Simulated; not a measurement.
# GaAs: As on a Ga site

A defect calculation: As on a Ga site in GaAs, supercell of 32 sites, in the charges +1, 0.

Computed with an electronic-structure code (DFT LDA, scalar-relativistic, plane waves, PAW, unless a step's input says otherwise).

**Experimental background.**

A printed reference work, textbook reports, for a bulk crystal of GaAs at 298 K: lattice constant a 5.65325 ± 0.00002 Å.

The results are compared with them further down.

## 1. The structure to begin with

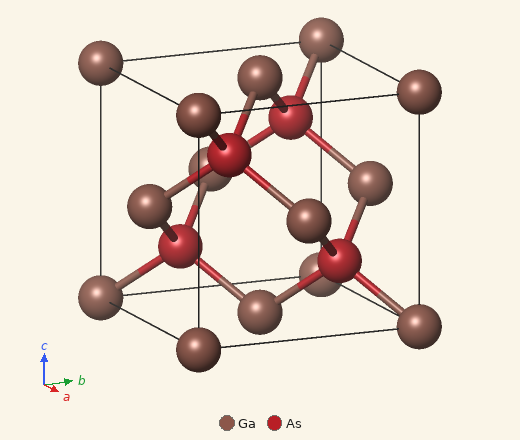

The starting structure, seen slightly off an axis (gallium brown, arsenic red). Atoms on the faces are drawn again on the opposite ones. The cell drawn here is the conventional one.

Structure file:

```xyz
2
Lattice="0.0000 2.8751 2.8751 2.8751 0.0000 2.8751 2.8751 2.8751 0.0000" Properties=species:S:1:pos:R:3 pbc="T T T"
Ga    0.0000    0.0000    0.0000
As    4.3126    4.3126    4.3126
```

The structure comes from the Materials Project (structure only).

## 2. Probe: one point at the start

File input.yaml:

```yaml
crystal:
  lattice:
    - [0.0, 2.87509105, 2.87509105]
    - [2.87509105, 0.0, 2.87509105]
    - [2.87509105, 2.87509105, 0.0]
  atoms:
    - { symbol: Ga, position: [0.0, 0.0, 0.0] }
    - { symbol: As, position: [0.75, 0.75, 0.75] }
basis:
  ecutwfc: 420
kpoints:
  mp_grid: { grid: [6, 6, 6] }
hamiltonian:
  xc: lda
scf:
  occupations: { method: gaussian, width: 0.1 }
output:
  forces: true
  stress: true
  eigenvalues: true
```

The run is started by

```console
> dft run input.yaml --threads 4 --pin off --max-ram 8192MiB --backend cpu --events-out ev --progress --plain --runs-dir out
```

The log of the run (excerpt; [...] marks lines left out):

```text
Warning: RAYON_NUM_THREADS=4 ignored (pool sized by the plan → 4); use --threads N
[...]
Pseudopotentials: kind: paw
Pseudopotential: Ga, paw, valence charge 13, recommended cutoff 420 eV (normal), Ga.paw
Pseudopotential: As, paw, valence charge 15, recommended cutoff 420 eV (normal), As.paw
Functional definition: SPW92
[...]
Crystal: 2 atoms, lattice volume = 47.532 Å³
Basis set: ecut = 420 eV, 941 PW (Γ)
Bands: 18, of which v1, the nominal top of the filled ones, is band 14 counted from 1 (13 counted from 0)
Symmetry: 24 space group operations
Space group: F-43m (ITA 216), of the structure as read, at distance tolerance 3.6e-5 Å
k-points: 16 of 216 (time reversal used)
[...]
SCF converged after 6 iterations
Free energy (F): -8481.213051 eV
[...]
E sigma→0 (E₀):  -8481.212671 eV
Entropy (-TS):   -0.000761 eV (-0.381 meV/atom)
Fermi energy:    7.242201 eV
[...]
--- Forces (eV/Å), atoms counted from 1 ---
  atom   1  Ga    -0.00000000     0.00000000     0.00000000
  atom   2  As     0.00000000     0.00000000    -0.00000000
[...]
--- Stress (GPa, compression-positive) ---
       -4.667359      -0.000000      -0.000000
        0.000000      -4.667359       0.000000
        0.000000       0.000000      -4.667359
  P = ⅓ Tr σ = -4.6674 GPa (-46.674 kbar)
--- Band table (eV; the first three rows and the last of 16) ---
  k-point 0: bands = ["-28.0251", "-28.0251", "-28.0251", "-28.0168", "-28.0168", "-7.6140", "-7.6140", "-7.6140", "-7.5477", "-7.5477", "-5.2243", "7.1205", "7.2090", "7.2090", "7.2090", "10.8719", "10.8719", "10.8719"]
[...]
```

Run time: 2.9 s. Hardware: 4 threads of Intel Xeon at 2.50GHz (Skylake/Cascade Lake), shared host; peak memory 0.34 GiB.

Read-out: pressure -4.7 GPa, largest force 0.00 eV/Å, gap on this mesh none (metal). The gap decides the next run's mesh: 12×12×12 points.

## 3. Full relaxation

Changes to input.yaml since step 2:

```diff
@@ -11,3 +11,3 @@
 kpoints:
-  mp_grid: { grid: [6, 6, 6] }
+  mp_grid: { grid: [12, 12, 12] }
 hamiltonian:
@@ -20 +20,6 @@
   eigenvalues: true
+relax:
+  adjacent_minimum: "off"
+  f_tol: 0.005
+  max_steps: 80
+  cell: { stress_tol: 0.05 }
```

The run is started by

```console
> dft run input.yaml --threads 4 --pin off --max-ram 8192MiB --backend cpu --events-out ev --progress --plain --runs-dir out
```

The log of the run:

```text
Warning: RAYON_NUM_THREADS=4 ignored (pool sized by the plan → 4); use --threads N
Engine: dft, x86_64-unknown-linux-gnu
Pseudopotentials: kind: paw
Pseudopotential: Ga, paw, valence charge 13, recommended cutoff 420 eV (normal), Ga.paw
Pseudopotential: As, paw, valence charge 15, recommended cutoff 420 eV (normal), As.paw
Functional definition: SPW92
  exchange = slater_x
  correlation = pw_c
Crystal: 2 atoms, lattice volume = 47.532 Å³
Basis set: ecut = 420 eV, 941 PW (Γ)
Bands: 18, of which v1, the nominal top of the filled ones, is band 14 counted from 1 (13 counted from 0)
Symmetry: 24 space group operations
Space group: F-43m (ITA 216), of the structure as read, at distance tolerance 3.6e-5 Å
k-points: 72 of 1728 (time reversal used)
Non-local potential: Ga, projectors of the file, l = 0: 2, l = 1: 2, l = 2: 3, l = 3: 1
Non-local potential: As, projectors of the file, l = 0: 2, l = 1: 2, l = 2: 3, l = 3: 1
PAW form: soft (Blöchl's): semilocal exchange-correlation on the pseudo side does not see the compensation charge
PAW frozen core: Ga, regenerated for the run's functional, and the local potential with it (the file was generated under x = pbe(κ = 0.804, μ = 0.2195149727645171), c = pbe(β = 0.06672455060314922))
PAW frozen core: As, regenerated for the run's functional, and the local potential with it (the file was generated under x = pbe(κ = 0.804, μ = 0.2195149727645171), c = pbe(β = 0.06672455060314922))
PAW one-centre angular grid: Ga, 590 points (default); XC on 64 Gauss nodes
PAW one-centre angular grid: As, 590 points (default); XC on 64 Gauss nodes
Initial density: superposition of atomic densities (neutral atoms: chi_scale 0, normalization atom), corrected by the library's trained network
Initial wavefunctions: pseudopotential atomic-orbital guess
Functional: x = slater, c = lda
SCF iter   1: F=—  HF=-8481.243874 eV  |F-HF|=—  |Δ(HF+E_count)|=         —  Δρ=5.30e-3  dr2=9.72e-3  ethr=1.77e-3  ⟨swp⟩=5.3  Hψ=6030  notcnv=0
preconditioner: auto → none  [insulator: Δε(μ)=0.676 eV  Ē_g=15.226 eV  σ=0.100 eV  W_gap=0.77  n_scr=14 (ndim 8)  ℏωp=22.9 eV  f_vac=0.105  D(μ)=0.03/eV (n_scr^D=0)  ε∞_Penn≈3.3]
SCF iter   2: F=—  HF=-8481.240563 eV  |F-HF|=—  |Δ(HF+E_count)|=   3.31e-3  Δρ=2.58e-3  dr2=1.31e-3  ethr=3.47e-5  ⟨swp⟩=2.2  Hψ=2557  notcnv=0
SCF iter   3: F=—  HF=-8481.240446 eV  |F-HF|=—  |Δ(HF+E_count)|=   1.17e-4  Δρ=8.04e-4  dr2=2.37e-4  ethr=4.69e-6  ⟨swp⟩=2.0  Hψ=1930  notcnv=0
SCF iter   4: F=—  HF=-8481.240373 eV  |F-HF|=—  |Δ(HF+E_count)|=   7.28e-5  Δρ=2.70e-4  dr2=1.53e-5  ethr=8.46e-7  ⟨swp⟩=2.0  Hψ=1943  notcnv=0
SCF iter   5: F=—  HF=-8481.240371 eV  |F-HF|=—  |Δ(HF+E_count)|=   2.31e-6  Δρ=2.01e-5  dr2=1.04e-7  ethr=5.46e-8  ⟨swp⟩=2.0  Hψ=1798  notcnv=0
SCF iter   6: F=-8481.240371 eV  HF=-8481.240371 eV  |F-HF|=2.54e-8  |Δ(HF+E_count)|=   4.41e-9  Δρ=7.24e-6  dr2=1.32e-8  ethr=3.57e-10  ⟨swp⟩=5.0  Hψ=5827  notcnv=0
SCF 1 converged in 6 iterations: F = -8481.240371 eV  dr2 = 1.32e-8
relax step   1: F+E_penalty+E_count = -8481.24037065 eV  Δ(F+E_penalty+E_count) = +0.000e0 eV  max|allowed force component| = 1.122e-16 eV/Å  Δτ_max = 0.0000 Å  P = -4.782 GPa  Ω = 47.532 Å³  (6 SCF iters, dr2 threshold 1.00e-7 eV, accepted)
[... 13 lines left out ...]
relax step   2: F+E_penalty+E_count = -8481.29692325 eV  Δ(F+E_penalty+E_count) = -5.655e-2 eV  max|allowed force component| = 2.718e-17 eV/Å  Δτ_max = 0.0000 Å  P = -0.765 GPa  Ω = 44.449 Å³  energy of the carried Pulay correction = +5.232e-4 eV  (6 SCF iters, dr2 threshold 2.00e-7 eV, accepted)
[... 9 lines left out ...]
relax step   3: F+E_penalty+E_count = -8481.29811520 eV  Δ(F+E_penalty+E_count) = -1.192e-3 eV  max|allowed force component| = 2.508e-17 eV/Å  Δτ_max = 0.0000 Å  P = +0.129 GPa  Ω = 43.906 Å³  energy of the carried Pulay correction = +6.189e-4 eV  (4 SCF iters, dr2 threshold 2.00e-7 eV, accepted)
[... 7 lines left out ...]
relax step   4: F+E_penalty+E_count = -8481.29813170 eV  Δ(F+E_penalty+E_count) = -1.650e-5 eV  max|allowed force component| = 3.636e-17 eV/Å  Δτ_max = 0.0000 Å  P = -0.003 GPa  Ω = 43.984 Å³  energy of the carried Pulay correction = +6.052e-4 eV  (3 SCF iters, dr2 threshold 4.14e-8 eV, accepted)
[... 10 lines left out ...]
relax step   5: F+E_penalty+E_count = -8481.29756328 eV  Δ(F+E_penalty+E_count) = +5.684e-4 eV  max|allowed force component| = 4.568e-17 eV/Å  Δτ_max = 0.0000 Å  P = -0.006 GPa  Ω = 43.984 Å³  stress off target by 5.66e-3 GPa  SCF on the basis re-selected at this cell (its energy is not comparable with the rows above)  (6 SCF iters)
basis re-selected at this cell: Δ(F+E_penalty+E_count) = +5.684e-4 eV, ΔP = -0.003 GPa vs the last step (what re-selecting the basis moved, of the pressure what is left beyond the Pulay correction that the steps carried, after the strain that the cell walked since its last selection, with what the two solves' SCF thresholds leave and, on support functions, any second-order correction that the steps lacked; it is no measure of the basis error at this ecutwfc). The dense FFT grid was sized anew with the basis: this SCF ran on 27×27×27 points, the steps before it on 30×30×30, so part of this shift can come from that change (see relax.cell in the input reference). This SCF's stress stands 5.66e-3 GPa from its target on what of the cell is left free (relax.cell.stress_tol is 5.00e-2 GPa) and its largest allowed force component is 4.57e-17 eV/Å (relax.f_tol is 5.00e-3 eV/Å): within both
SCF converged after 6 iterations
Free energy (F): -8481.297563 eV
Harris-Foulkes:  -8481.297563 eV  (|F-HF|=1.82e-12)
Internal energy: -8481.297563 eV  (E = F + TS)
E sigma→0 (E₀):  -8481.297563 eV
Entropy (-TS):   -0.000000 eV (-0.000 meV/atom)
Fermi energy:    8.491611 eV
--- Per-component energies (eV) ---
  E_band       = -315.035911
  E_kinetic    = 220.937662
  E_local      = -3887.743077  (includes V_loc(G=0)·N_el)
  E_nonlocal   = -238.592239
  E_hartree    = 1958.217713
  E_xc         = -148.328585
  E_vxc        = -138.914597  (∫ρ·V_xc dr)
  E_paw        = -3666.630249  (= ΣΔE_a)
  E_vpaw       = -187.158934  (= ΣTr[D̂ρ^β])
  E_aug_tail   = -0.000107  (compensation charges beyond the density's cutoff)
  E_ewald      = -2722.962392
  E_core_change = 3.803710  (= ΣΔE_core)
  E_smearing   = -0.000000  (= −TS)
  E_closure    = -0.000000  (closes the sum)
  Σ components = -8481.297563   (vs F -8481.297563, Δ=0.00e0)
--- Forces (eV/Å), atoms counted from 1 ---
  atom   1  Ga    -0.00000000    -0.00000000     0.00000000
  atom   2  As     0.00000000     0.00000000    -0.00000000
  max |Σ_I F_I| component: 7.52e-17 eV/Å
--- Stress (GPa, compression-positive) ---
       -0.005658      -0.000000      -0.000000
       -0.000000      -0.005658       0.000000
        0.000000       0.000000      -0.005658
  P = ⅓ Tr σ = -0.0057 GPa (-0.057 kbar)
--- Band table (eV; the first three rows and the last of 72) ---
  k-point 0: bands = ["-27.0886", "-27.0886", "-27.0886", "-27.0775", "-27.0775", "-6.7099", "-6.7099", "-6.7099", "-6.6250", "-6.6250", "-4.7399", "8.2379", "8.2379", "8.2379", "8.7242", "11.9334", "11.9334", "11.9334"]
  k-point 1: bands = ["-27.0886", "-27.0885", "-27.0885", "-27.0775", "-27.0775", "-6.7170", "-6.7081", "-6.7081", "-6.6252", "-6.6252", "-4.6549", "6.9846", "8.1186", "8.1186", "9.5834", "12.0872", "12.1085", "12.1085"]
  k-point 2: bands = ["-27.0885", "-27.0883", "-27.0883", "-27.0775", "-27.0775", "-6.7353", "-6.7034", "-6.7034", "-6.6253", "-6.6253", "-4.4074", "5.4494", "7.8399", "7.8399", "9.8334", "12.4977", "12.4977", "12.8979"]
  k-point 71: bands = ["-27.0883", "-27.0879", "-27.0866", "-27.0777", "-27.0768", "-6.8182", "-6.6758", "-6.6621", "-6.6368", "-6.6214", "-2.0660", "1.4370", "4.5555", "4.7462", "12.8914", "12.8993", "13.6262", "14.2068"]
--- Relaxed structure (4 steps of the walk, 4 accepted, 1 SCFs on fresh bases) ---
  F+E_penalty+E_count = -8481.29756328 eV   max|allowed force component| = 4.568e-17 eV/Å   (the final SCF, on the basis selected at the relaxed cell)
  cell:  # Å, volume = 43.9836 Å³
    - [-6.496599341941877e-34, 2.801690785864537, 2.801690785864537]
    - [2.801690785864537, 5.783247257336495e-33, 2.801690785864537]
    - [2.801690785864537, 2.801690785864537, 5.999800568734558e-33]
  atoms:
    - { symbol: Ga, position: [8.450098920392388e-34, -1.0180589863627161e-33, -9.692144839327026e-34] }
    - { symbol: As, position: [0.7500000000000001, 0.7500000000000001, 0.7500000000000001] }
```

Run time: 31 s. Hardware: 4 threads of Intel Xeon at 2.50GHz (Skylake/Cascade Lake), shared host; peak memory 0.46 GiB.

Step by step:

| step | energy from step 1 (eV/cell) | largest force component (eV/Å) | pressure (GPa) | volume (Å³) |
| --- | --- | --- | --- | --- |
| 1 | 0.0000 | 0.0000 | -4.78 | 47.53 |
| 2 | -0.0566 | 0.0000 | -0.77 | 44.45 |
| 3 | -0.0577 | 0.0000 | 0.13 | 43.91 |
| 4 | -0.0578 | 0.0000 | 0.00 | 43.98 |
| 5 | -0.0572 | 0.0000 | -0.01 | 43.98 |

Step 1 is the start. Step 5 repeats the geometry before it on a plane-wave basis chosen anew for that cell, so its energy need not be comparable with the rows above.

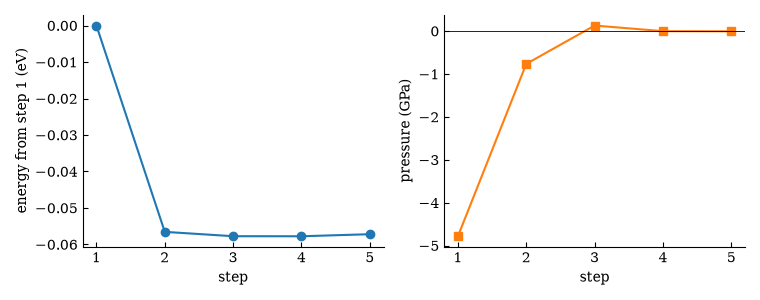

Energy and pressure along the relaxation.

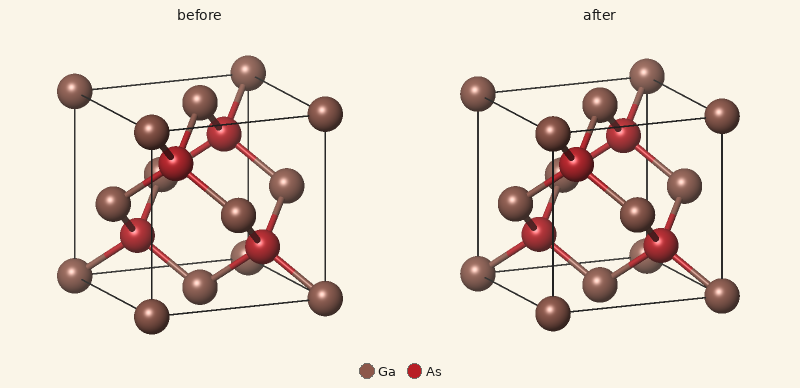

Before and after, at one scale.

Lengths and angles in the start's conventional setting:

|  | before | after | change |
| --- | --- | --- | --- |
| a (Å) | 5.750 | 5.603 | -2.6 % |
| b (Å) | 5.750 | 5.603 | -2.6 % |
| c (Å) | 5.750 | 5.603 | -2.6 % |
| volume (Å³/atom) | 23.77 | 21.99 | -7.5 % |
| shortest distance (Å) | 2.490 | 2.426 | -2.6 % |
| space group (0.01 Å) | F-43m | F-43m | same |

The run keeps the 24 symmetry operations of the start, so it could not have lowered the symmetry.

## 4. Second relaxation

File input.yaml:

```yaml
crystal:
  lattice:
    - [0.0, 2.8016907859, 2.8016907859]
    - [2.8016907859, 0.0, 2.8016907859]
    - [2.8016907859, 2.8016907859, 0.0]
  atoms:
    - { symbol: Ga, position: [0.0, 0.0, 0.0] }
    - { symbol: As, position: [0.75, 0.75, 0.75] }
basis:
  ecutwfc: 420
kpoints:
  mp_grid: { grid: [12, 12, 12] }
hamiltonian:
  xc: lda
scf:
  occupations: { method: gaussian, width: 0.02 }
output:
  forces: true
  stress: true
  eigenvalues: true
  write_density: true
  write_potential: true
  elf: true
  volumetric_format: npy
relax:
  adjacent_minimum: "off"
  f_tol: 0.005
  max_steps: 80
  cell: { stress_tol: 0.05 }
```

The run is started by

```console
> dft run input.yaml --threads 4 --pin off --max-ram 8192MiB --backend cpu --events-out ev --progress --plain --runs-dir out
```

The log of the run (excerpt; [...] marks lines left out):

```text
Warning: RAYON_NUM_THREADS=4 ignored (pool sized by the plan → 4); use --threads N
[...]
Pseudopotentials: kind: paw
Pseudopotential: Ga, paw, valence charge 13, recommended cutoff 420 eV (normal), Ga.paw
Pseudopotential: As, paw, valence charge 15, recommended cutoff 420 eV (normal), As.paw
Functional definition: SPW92
[...]
Crystal: 2 atoms, lattice volume = 43.984 Å³
Basis set: ecut = 420 eV, 869 PW (Γ)
[...]
--- Relaxed structure (1 steps of the walk, 1 accepted, 1 SCFs on fresh bases) ---
  F+E_penalty+E_count = -8481.29756326 eV   max|allowed force component| = 1.203e-16 eV/Å   (the final SCF, on the basis selected at the relaxed cell)
  cell:  # Å, volume = 43.9836 Å³
    - [0.0, 2.8016907859, 2.8016907859]
    - [2.8016907859, 0.0, 2.8016907859]
    - [2.8016907859, 2.8016907859, 0.0]
  atoms:
    - { symbol: Ga, position: [0.0, 0.0, 0.0] }
    - { symbol: As, position: [0.75, 0.75, 0.75] }
```

Run time: 11 s. Hardware: 4 threads of Intel Xeon at 2.50GHz (Skylake/Cascade Lake), shared host; peak memory 0.43 GiB.

The steps of the relaxation:

| step | E - E(step 1) (eV/cell) | largest force component (eV/Å) | pressure (GPa) | volume (Å³) |
| --- | --- | --- | --- | --- |
| 1 | 0.0000 | 0.0000 | -0.01 | 43.98 |
| 2 | 0.0000 | 0.0000 | -0.01 | 43.98 |

Step 1 is the start. Step 2 repeats the geometry before it on a plane-wave basis chosen anew for that cell, so its energy need not be comparable with the rows above.

Lengths and angles in the start's conventional setting:

|  | before | after | change |
| --- | --- | --- | --- |
| a (Å) | 5.603 | 5.603 | 0.0 % |
| b (Å) | 5.603 | 5.603 | 0.0 % |
| c (Å) | 5.603 | 5.603 | 0.0 % |
| volume (Å³/atom) | 21.99 | 21.99 | 0.0 % |
| shortest distance (Å) | 2.426 | 2.426 | 0.0 % |
| space group (0.01 Å) | F-43m | F-43m | same |

The run keeps the 24 symmetry operations of the start, so it could not have lowered the symmetry.

Axes a, b and c in the maps are those of this run's conventional cell (a, b, c = 5.603, 5.603, 5.603 Å).

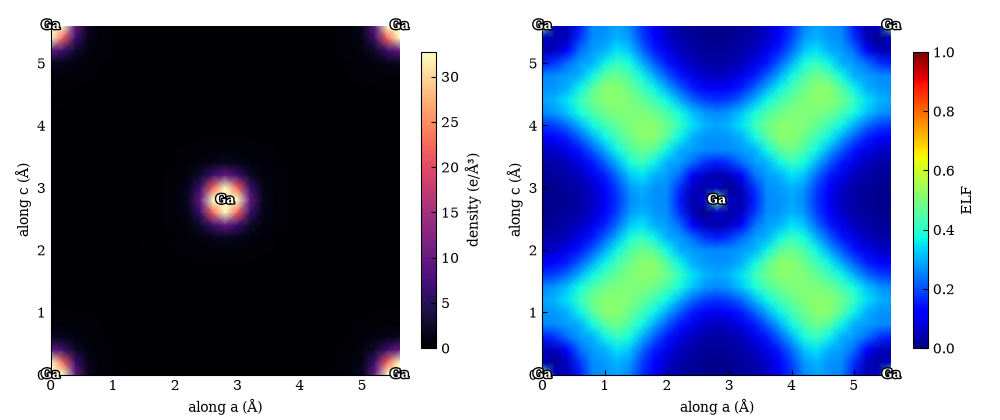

Density (left) and ELF (right) in a lattice plane of the grid's cell (edges 5.60 and 5.60 Å, at 0.000 of the third edge), which holds Ga. Only atoms in the plane are labelled; the density scale stops at 32.71 e/Å³. Both are smooth fields of the valence electrons: close to the nuclei they are not physical.

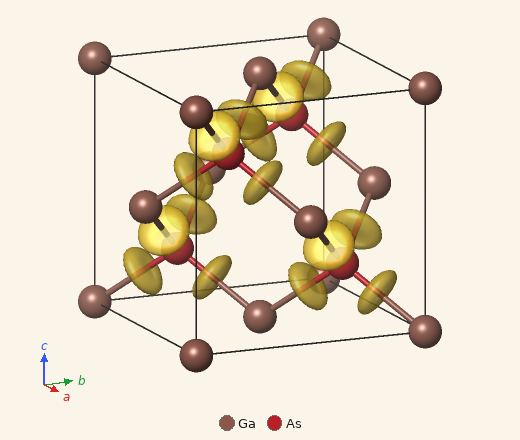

Surface of ELF = 0.70, drawn in one cell.

Outside the cores ELF peaks at 0.76 on the As–Ga line, 1.0 Å from As.

## 5. Seeking the band edges of the host

Changes to input.yaml since step 4:

```diff
@@ -10,4 +10,6 @@
   ecutwfc: 420
+  xc_grid: 2
 kpoints:
   mp_grid: { grid: [12, 12, 12] }
+  band_path: { path: [VBM, CBM], npoints: 2 }
 hamiltonian:
@@ -20,10 +22 @@
   eigenvalues: true
-  write_density: true
-  write_potential: true
-  elf: true
-  volumetric_format: npy
-relax:
-  adjacent_minimum: "off"
-  f_tol: 0.005
-  max_steps: 80
-  cell: { stress_tol: 0.05 }
```

The run is started by

```console
> dft run input.yaml --threads 4 --pin off --max-ram 8192MiB --backend cpu --events-out ev --progress --plain --runs-dir out
```

The log of the run (excerpt; [...] marks lines left out):

```text
Warning: RAYON_NUM_THREADS=4 ignored (pool sized by the plan → 4); use --threads N
[...]
Pseudopotentials: kind: paw
Pseudopotential: Ga, paw, valence charge 13, recommended cutoff 420 eV (normal), Ga.paw
Pseudopotential: As, paw, valence charge 15, recommended cutoff 420 eV (normal), As.paw
Functional definition: SPW92
[...]
Crystal: 2 atoms, lattice volume = 43.984 Å³
[...]
  atom   2  As     0.00000000     0.00000000     0.00000000
[...]
--- Stress (GPa, compression-positive) ---
       -0.005717       0.000000       0.000000
        0.000000      -0.005717       0.000000
       -0.000000       0.000000      -0.005717
  P = ⅓ Tr σ = -0.0057 GPa (-0.057 kbar)
--- Band table (eV; the first three rows and the last of 72) ---
  k-point 0: bands = ["-27.0885", "-27.0885", "-27.0885", "-27.0775", "-27.0775", "-6.7097", "-6.7097", "-6.7097", "-6.6249", "-6.6249", "-4.7399", "8.2379", "8.2379", "8.2379", "8.7242", "11.9334", "11.9334", "11.9334"]
[...]
```

Wall time 7.7 s (4 threads of Intel Xeon at 2.50GHz (Skylake/Cascade Lake), shared host); peak memory 0.42 GiB.

Valence top (0.000, 0.000, 0.000), conduction bottom (0.000, 0.000, 0.000) in fractional k; the gap is 0.486 eV.

[end of part 1 of 3]
